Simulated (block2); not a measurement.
# CH3I (methyl iodide) at DMRG/STO-6G

What is the vertical singlet–triplet gap of CH3I (methyl iodide) at DMRG/STO-6G? The job is set up through a Python script.

Program for the calculation: block2 0.5.4.

2 further runs of the same task are left out: 1 that didn't finish, 1 set aside as unsound or not needed. Runs told in other sessions of the task aren't counted.

**What is known from experiment.**

The most precise values here come from optical frequency comb Fourier transform spectroscopy of the vapour in a multipass cell at 296 K. A fit to the ν₄ band, the degenerate asymmetric C–H stretch, places its origin at 3060.07846 ± 0.00003 cm⁻¹ [1]. The hot band ν₃+ν₄−ν₃ has its origin at 3062.04686 ± 0.00005 cm⁻¹ [1]; it starts from a molecule already excited in ν₃, the C–I stretch, and so is not a fundamental. The same fits give A = 5.144014 ± 0.000002 and B = 0.25033919 ± 0.00000003 cm⁻¹ for the v₄ = 1 state, and A = 5.147074 ± 0.000009 and B = 0.24852518 ± 0.00000002 cm⁻¹ for v₃ = v₄ = 1 [1]. These are constants of vibrationally excited states; for the ground state, a reference work gives B₀ = 0.250217 cm⁻¹ [3], and the 7501.31 MHz of another [2] is the same value in other units. The symmetric stretch ν₁ is centred at 2971 cm⁻¹ in the comb spectrum [1], against a compiled 2953.2 cm⁻¹ [3]; Fermi resonance with 2ν₅, and the way it is allowed for, may explain the difference. The other compiled fundamentals are ν₂ = 1250.8, ν₃ = 533.2, ν₅ = 1438.2 and ν₆ = 882.7 cm⁻¹, with ν₄ at 3060.3 cm⁻¹ [3].

The remaining values are taken from reference works and are not offered as fine tests. The C–H bond length is listed as 1.100 ± 0.01 Å, a dated value that is probably too long, and the C–I length as 2.140 ± 0.005 Å, both from spectroscopy [4]; another reference work gives 2.132 Å for C–I [5]. The dipole moment is given as 1.62 D [7] and, in an older value, as 1.59 D [6]. An older mean polarisability is 7.29 × 10⁻²⁴ cm³ [13]. The first ionisation energy is listed as 9.538 eV [3], and photoelectron values are 9.54 eV (vertical, e orbital) and 9.55 eV (adiabatic, to the ²E₃/₂ cation) [8]; the order of the last two is not significant at this precision. The A–X absorption continuum peaks at 38600 cm⁻¹ [3]. The C–I bond strength is 239 kJ/mol [11], or about 2.5 eV, while an old thermochemical value of 2.33 eV [3] appears too low. Relative to a static calculation without spin–orbit coupling, the C–H stretching fundamentals lie roughly 4 % below the harmonic wavenumbers, and spin–orbit coupling lowers both the first ionisation energy and the C–I dissociation energy by roughly 0.3 eV, the latter being lowered by a further 0.2 eV or so by zero-point motion. The gas-phase enthalpy of formation is 14.4 kJ/mol [10] and the proton affinity 691.7 kJ/mol [9]. The ¹²⁷I quadrupole coupling constant in the gas is −1934 MHz, and −1929 MHz in the deuterated species [12].

Sources

[1] "Line Positions and Intensities of the {\nu}$_4$ Band of Methyl Iodide Using Mid-Infrared Optical Frequency Comb Fourier Transform Spectroscopy" (2020, arXiv:2007.03718)
[2] a printed reference work, on rotational energy levels of symmetric rotor molecules
[3] a printed reference work, on electronic states and constants of methyl halide molecules
[4] a printed reference work, on bond lengths and angles of small carbon compounds
[5] a printed reference work, on hydrolysis kinetics and structure of acyl halides
[6] a printed reference work, on direct reactions of metals with organic halides
[7] a printed reference work, on permittivity and dipole moments of gases
[8] a printed reference work, on ionization energies of small gas-phase molecules
[9] a printed reference work, on gas-phase proton affinities of small molecules
[10] a printed reference work, on standard thermodynamic properties of chemical substances
[11] a printed reference work, on naming, properties and preparation of alkyl halides
[12] a printed reference work, on iodine nuclear quadrupole resonance frequencies and coupling constants
[13] a printed reference work, on dielectric and polar properties of organic molecules

The runs below aren't set against these values.

## (1) The system as given

CH3I has 5 atoms, charge 0, and is taken as a singlet. SMILES: `CI`. The coordinates come from a GFN2-xTB relaxation.

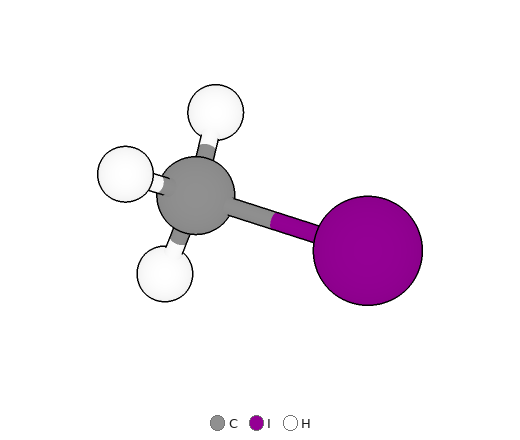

The structure, seen from a chosen angle (carbon grey, iodine purple, hydrogen white).

## (2) The energy at DMRG/STO-6G

block2_dmrg.py reads:

```python
import numpy as np
from pyscf import cc, dft, gto, lo, mp, scf
from pyblock2._pyscf.ao2mo import integrals as itg
from pyblock2.driver.core import DMRGDriver, SymmetryTypes
from scipy.stats import linregress

geom = [
    ("C", (-0.043680, -0.161230, 0.151740)),
    ("I", (0.371210, 1.369680, -1.289300)),
    ("H", (0.754600, -0.891180, 0.109040)),
    ("H", (-0.089540, 0.299130, 1.130470)),
    ("H", (-0.992590, -0.616390, -0.101950)),
]
mol = gto.M(
    atom=geom,
    basis="sto-6g",
    spin=0,
    verbose=4,
)
print("nao                            = %d" % (mol.nao))
mf = scf.RHF(mol)
mf.conv_tol = 1e-10
mf.max_cycle = 200
mf.kernel()
if not mf.converged:
    mf = mf.newton().run(mf.mo_coeff, mf.mo_occ)
print("reference energy               = %.10f" % (mf.e_tot))
# single-reference ladder for comparison
ref = mf
pt = mp.MP2(ref, frozen=19).run()
mycc = cc.CCSD(ref, frozen=19)
mycc.max_cycle = 150
mycc.kernel()
print(f"E(MP2)                         = {pt.e_tot:.10f}")
if mycc.converged:
    print("CCSD total energy              = %.10f" % (mycc.e_tot))
    print(f"CCSD(T) total energy           = {mycc.e_tot + mycc.ccsd_t():.10f}")
    print("T1                             = %.4f" % (mycc.get_t1_diagnostic()))
# a few density functionals on the same geometry and basis
ks = dft.RKS(mol, xc="tpss").set(conv_tol=1e-9, verbose=3).run()
if ks.converged:
    print("E(TPSS)                        = %.8f" % (ks.e_tot))
ks = dft.RKS(mol, xc="revpbe").set(conv_tol=1e-9, verbose=3).run()
if ks.converged:
    print("E(revPBE)                      = %.8f" % (ks.e_tot))
ks = dft.RKS(mol, xc="tpssh").set(conv_tol=1e-9, verbose=3).run()
if ks.converged:
    print("E(TPSSh)                       = %.8f" % (ks.e_tot))
ks = dft.RKS(mol, xc="wb97x").set(conv_tol=1e-9, verbose=3).run()
if ks.converged:
    print("E(wB97X)                       = %.8f" % (ks.e_tot))
ks = dft.RKS(mol, xc="m062x").set(conv_tol=1e-9, verbose=3).run()
if ks.converged:
    print("E(M06-2X)                      = %.8f" % (ks.e_tot))
# localise doubly occupied and virtual orbitals apart
mo = mf.mo_coeff.copy()
for a, b in ((19, 31), (31, 35)):
    if b - a > 1:
        mo[:, a:b] = lo.PM(mol, mo[:, a:b]).kernel()
mf.mo_coeff = mo
ncas, n_elec, spin, ecore, h1e, g2e, orb_sym = itg.get_rhf_integrals(mf, ncore=19, ncas=16, pg_symm=False, g2e_symm=1)
dmrg = DMRGDriver(scratch="./tmp", symm_type=SymmetryTypes.SU2, stack_mem=1500 << 20, n_threads=1)
# order the orbitals along the chain
idx = dmrg.orbital_reordering(h1e, g2e, method="fiedler")
print("orbital order:", idx.tolist())
h1e = h1e[np.ix_(idx, idx)]
g2e = g2e[np.ix_(idx, idx, idx, idx)]
orb_sym = np.array(orb_sym)[idx]
dmrg.initialize_system(n_sites=ncas, n_elec=n_elec, spin=spin, orb_sym=orb_sym)
mpo = dmrg.get_qc_mpo(h1e=h1e, g2e=g2e, ecore=ecore, iprint=1)
psi = dmrg.get_random_mps(tag="GS", bond_dim=150, nroots=1)
bond_dims = [150] * 2 + [200] * 3
noises = [0.0001] * 2 + [1e-05] * 3 + [0]
thrds = [1e-09] * 5
e = dmrg.dmrg(mpo, psi, n_sweeps=11, tol=1e-06, bond_dims=bond_dims, noises=noises, thrds=thrds, iprint=1)
ms, dws, es = dmrg.get_dmrg_results()
print("max discarded weight           = %.3e" % (dws[-1]))
print(f"E(final)                       = {e:.10f}")
csf, coef = dmrg.get_csf_coefficients(psi, cutoff=0.08, iprint=1)
print(f"c0^2                           = {np.max(np.abs(coef)) ** 2:.4f}")
# extrapolation to zero discarded weight
psi = dmrg.adjust_mps(psi, dot=2)[0]
back = [180, 150, 120, 90]
dmrg.dmrg(mpo, psi, n_sweeps=4 * len(back), tol=0, bond_dims=[m for m in back for _ in range(4)], noises=[0] * (4 * len(back)), thrds=[1e-9] * (4 * len(back)), iprint=1)
ms, dws, es = dmrg.get_dmrg_results()
ms, dws, es = ms[3::4], dws[3::4], np.array(es)[3::4, 0]
fit = linregress(dws, es)
print("bond dimensions                =", np.round(ms, 1).tolist())
print("discarded weights              =", np.round(dws, 12).tolist())
print("energies at each M             =", np.round(es, 9).tolist())
print("extrapolated energy            = %.8f" % (fit.intercept))
print("error estimate                 = %.3e" % (abs(fit.intercept - es.min()) / 5))
```

Command:

```sh
$ python block2_dmrg.py
```

Log:

```text
[INPUT] verbose = 4
[... 60 lines left out ...]
reference energy               = -6925.1504572020
[... 33 lines left out ...]
CCSD converged
[... 4 lines left out ...]
CCSD(T) total energy           = -6925.2384622754
[... 21 lines left out ...]
converged SCF energy = -6927.4064151186
[... 21 lines left out ...]
converged SCF energy = -6927.92619060629
[... 70 lines left out ...]
integral symmetrize error =  0.0
integral cutoff error =  0.0
[... 42 lines left out ...]
max discarded weight           = 4.936e-16
[... 3 lines left out ...]
Sum of weights of included CSF =    0.981765603163695
[... 41 lines left out ...]
Sweep =   11 | Direction = backward | Bond dimension =  120 | Noise =  0.00e+00 | Dav threshold =  1.00e-09
Time elapsed =     67.274 | E =   -6925.2386582003 | DE = 3.30e-11 | DW = 7.20518e-08

Sweep =   12 | Direction =  forward | Bond dimension =   90 | Noise =  0.00e+00 | Dav threshold =  1.00e-09
Time elapsed =     70.642 | E =   -6925.2386579588 | DE = 2.42e-07 | DW = 3.69715e-07

Sweep =   13 | Direction = backward | Bond dimension =   90 | Noise =  0.00e+00 | Dav threshold =  1.00e-09
Time elapsed =     73.496 | E =   -6925.2386568880 | DE = 1.07e-06 | DW = 3.51515e-07

Sweep =   14 | Direction =  forward | Bond dimension =   90 | Noise =  0.00e+00 | Dav threshold =  1.00e-09
Time elapsed =     76.371 | E =   -6925.2386568881 | DE = -4.69e-12 | DW = 3.51008e-07

Sweep =   15 | Direction = backward | Bond dimension =   90 | Noise =  0.00e+00 | Dav threshold =  1.00e-09
Time elapsed =     79.214 | E =   -6925.2386568878 | DE = 2.33e-10 | DW = 3.50999e-07

bond dimensions                = [180, 150, 120, 90]
discarded weights              = [3.827e-09, 1.56e-08, 7.2052e-08, 3.50999e-07]
energies at each M             = [-6925.238658239, -6925.238658235, -6925.2386582, -6925.238656888]
extrapolated energy            = -6925.23865834
error estimate                 = 1.994e-08
```

It took 3 min on 1 thread of Arm Neoverse V1, shared host; peak memory 0.61 GiB.

## (3) The triplet: the energy at DMRG/STO-6G

block2_dmrg.py reads:

```python
import numpy as np
from pyscf import cc, dft, gto, mcscf, mp, scf
from pyblock2._pyscf.ao2mo import integrals as itg
from pyblock2.driver.core import DMRGDriver, SymmetryTypes

geom = """
C     -0.043680    -0.161230     0.151740
I      0.371210     1.369680    -1.289300
H      0.754600    -0.891180     0.109040
H     -0.089540     0.299130     1.130470
H     -0.992590    -0.616390    -0.101950
"""
mol = gto.M(
    atom=geom,
    basis="sto-6g",
    spin=2,
    verbose=3,
    max_memory=2000,
)
print("basis functions               : %d" % (mol.nao))
mf = scf.ROHF(mol)
mf.conv_tol = 1e-10
mf.max_cycle = 200
mf.kernel()
if not mf.converged:
    mf = mf.newton().run(mf.mo_coeff, mf.mo_occ)
print(f"SCF energy                    : {mf.e_tot:.10f}")
# single-reference ladder for comparison
ref = scf.UHF(mol).run(mf.make_rdm1(), conv_tol=1e-10)
pt = mp.MP2(ref, frozen=19).run()
mycc = cc.CCSD(ref, frozen=19)
mycc.max_cycle = 150
mycc.kernel()
print(f"E(MP2)                        : {pt.e_tot:.10f}")
if mycc.converged:
    print(f"CCSD total energy             : {mycc.e_tot:.10f}")
    print(f"E(CCSD(T))                    : {mycc.e_tot + mycc.ccsd_t():.10f}")
# a few density functionals on the same geometry and basis
ks = dft.UKS(mol, xc="tpss").set(conv_tol=1e-9, verbose=3).run(mf.make_rdm1())
if ks.converged:
    print(f"E(TPSS)                       : {ks.e_tot:.8f}")
ks = dft.UKS(mol, xc="revpbe").set(conv_tol=1e-9, verbose=3).run(mf.make_rdm1())
if ks.converged:
    print("E(revPBE)                     : %.8f" % (ks.e_tot))
ks = dft.UKS(mol, xc="tpssh").set(conv_tol=1e-9, verbose=3).run(mf.make_rdm1())
if ks.converged:
    print("E(TPSSh)                      : %.8f" % (ks.e_tot))
ks = dft.UKS(mol, xc="wb97x").set(conv_tol=1e-9, verbose=3).run(mf.make_rdm1())
if ks.converged:
    print(f"E(wB97X)                      : {ks.e_tot:.8f}")
ks = dft.UKS(mol, xc="m062x").set(conv_tol=1e-9, verbose=3).run(mf.make_rdm1())
if ks.converged:
    print("E(M06-2X)                     : %.8f" % (ks.e_tot))
# rotate to MP2 natural orbitals
occ_no, mo = mcscf.addons.make_natural_orbitals(mp.MP2(mf.to_uhf(), frozen=19).run())
mf.mo_coeff = mo
ncas, n_elec, spin, ecore, h1e, g2e, orb_sym = itg.get_rhf_integrals(mf, ncore=19, ncas=16, pg_symm=False, g2e_symm=1)
drv = DMRGDriver(scratch="./tmp", symm_type=SymmetryTypes.SU2, stack_mem=1500 << 20, n_threads=1)
# orbital ordering
idx = drv.orbital_reordering(h1e, g2e, method="fiedler")
print("orbital order:", idx.tolist())
h1e = h1e[np.ix_(idx, idx)]
g2e = g2e[np.ix_(idx, idx, idx, idx)]
orb_sym = np.array(orb_sym)[idx]
drv.initialize_system(n_sites=ncas, n_elec=n_elec, spin=spin, orb_sym=orb_sym)
mpo = drv.get_qc_mpo(h1e=h1e, g2e=g2e, ecore=ecore, iprint=0)
occs = np.array([1.8] * 11 + [1.0] * 2 + [0.2] * 3)[idx]
mps = drv.get_random_mps(tag="GS", bond_dim=100, nroots=1, occs=occs)
bond_dims = [100] * 2 + [200] * 2
noises = [0.0001] * 2 + [1e-05] * 2 + [0]
thrds = [1e-09] * 4
e = drv.dmrg(mpo, mps, n_sweeps=10, tol=1e-06, bond_dims=bond_dims, noises=noises, thrds=thrds, iprint=1)
ms, dws, es = drv.get_dmrg_results()
print("max discarded weight          : %.3e" % (dws[-1]))
print("final energy                  : %.10f" % (e))
dm1 = drv.get_1pdm(mps)
print("NOONs                         :", np.round(np.linalg.eigvalsh(dm1)[::-1], 5).tolist())
c_act = mf.mo_coeff[:, 19:35][:, idx]
dm_ao = c_act @ dm1 @ c_act.T + 2 * mf.mo_coeff[:, :19] @ mf.mo_coeff[:, :19].T
print("dipole moment (debye)         :", np.round(scf.hf.dip_moment(mol, dm_ao, verbose=0), 4).tolist())
print("max block entropy             : %.4f" % (max(drv.get_bipartite_entanglement(mps))))
csf, coef = drv.get_csf_coefficients(mps, cutoff=0.1, iprint=1)
print(f"c0^2                          : {np.max(np.abs(coef)) ** 2:.4f}")
# FCI check
ci = mcscf.CASCI(mf, 16, (13, 11))
ci.fix_spin_(ss=2)
ci.fcisolver.conv_tol = 1e-10
ci.fcisolver.max_cycle = 200
ci.kernel()
print("E(FCI)                        : %.10f" % (ci.e_tot))
```

Command:

```sh
$ python block2_dmrg.py
```

Log:

```text
basis functions               : 35
converged SCF energy = -6924.93615953253
SCF energy                    : -6924.9361595325
converged SCF energy = -6924.93764959114  <S^2> = 2.0065597  2S+1 = 3.00437
E(UMP2) = -6924.98217998905  E_corr = -0.044530397909053
E(SCS-UMP2) = -6924.98821087427  E_corr = -0.0505612831308806
UCCSD not converged
E(UCCSD) = -6925.001638285646  E_corr = -0.06398869450302536
E(MP2)                        : -6924.9821799891

WARN: HOMO 0.0818129056453358 >= LUMO -0.159276218723986

WARN: HOMO 0.0929721081870329 >= LUMO -0.154778774520402

WARN: HOMO 0.0883832924534924 >= LUMO -0.156350760260656

WARN: HOMO 0.0888634573364517 >= LUMO -0.156843706169381

WARN: HOMO 0.0886973614931922 >= LUMO -0.156671522883531

WARN: HOMO 0.0886856748926592 >= LUMO -0.156670444515047

WARN: HOMO 0.0886839519805182 >= LUMO -0.156674202950749

[... 19 lines left out ...]
WARN: HOMO 0.0999398448055194 >= LUMO -0.154107446540414
[... 23 lines left out ...]
WARN: HOMO 0.0998853658177714 >= LUMO -0.153840099164243
[... 23 lines left out ...]
WARN: HOMO 0.0998857657813383 >= LUMO -0.15340345717218
[... 23 lines left out ...]
WARN: HOMO 0.0998753491529659 >= LUMO -0.15286013595476
[... 13 lines left out ...]
SCF not converged.
[... 8 lines left out ...]
WARN: HOMO 0.0670646013241429 >= LUMO -0.142702354498674
[... 24 lines left out ...]
WARN: HOMO 0.00154311206581981 >= LUMO -0.0836231301026249
[... 23 lines left out ...]
WARN: HOMO 0.00154222215097832 >= LUMO -0.0816204877975453
[... 23 lines left out ...]
converged SCF energy = -6927.75377023842  <S^2> = 2.0019142  2S+1 = 3.0012759
[... 11 lines left out ...]
Sweep =    2 | Direction =  forward | Bond dimension =  200 | Noise =  1.00e-05 | Dav threshold =  1.00e-09
Time elapsed =     19.647 | E =   -6925.0019586587 | DE = -1.52e-05 | DW = 4.05998e-08

Sweep =    3 | Direction = backward | Bond dimension =  200 | Noise =  1.00e-05 | Dav threshold =  1.00e-09
Time elapsed =     31.317 | E =   -6925.0019587919 | DE = -1.33e-07 | DW = 5.82801e-08

Sweep =    4 | Direction =  forward | Bond dimension =  200 | Noise =  0.00e+00 | Dav threshold =  1.00e-07
Time elapsed =     41.209 | E =   -6925.0019588173 | DE = -2.54e-08 | DW = 1.56163e-08

max discarded weight          : 1.562e-08
final energy                  : -6925.0019588173
NOONs                         : [2.0, 2.0, 2.0, 2.0, 2.0, 1.9999, 1.99986, 1.99544, 1.98188, 1.97444, 1.97444, 1.00291, 1.0013, 0.02383, 0.02345, 0.02256]
dipole moment (debye)         : [0.2325, 0.938, -0.8671]
max block entropy             : 0.2153
mps center changed (temporarily)
DTRIE T =      0.002
Number of CSF =          1 (cutoff =       0.1)
Sum of weights of included CSF =    0.959262372126905

CSF          0 020022-2-2222222  =    0.979419405631165
c0^2                          : 0.9593
CASCI E = -6925.00195887398  E(CI) = -151.482998752321  S^2 = 2.0000000
E(FCI)                        : -6925.0019588740
```

Wall time 4 min (1 thread of Arm Neoverse V1, shared host); peak memory 0.82 GiB.

## (4) What came out

Level: DMRG/STO-6G, 19 core orbitals frozen.

| quantity | value |
| --- | --- |
| run 1, DMRG/STO-6G: total energy | -6925.23866 Eh |
| run 1, DMRG/STO-6G: T1 diagnostic of the CCSD step | 0.004 |
| triplet: total energy | -6925.00196 Eh |
| triplet: dipole moment (of the density that the program reports) | 1.30 D |
| vertical energy of the triplet above the singlet | 6.441 eV |

At this shape the triplet lies 6.44 eV (621 kJ/mol) above the singlet. In a minimal basis such a difference can be off by several eV, whatever the method. Relativity is left out (run 1, DMRG/STO-6G) although the molecule holds a heavy atom. Relativity is left out (triplet) although the molecule holds a heavy atom.
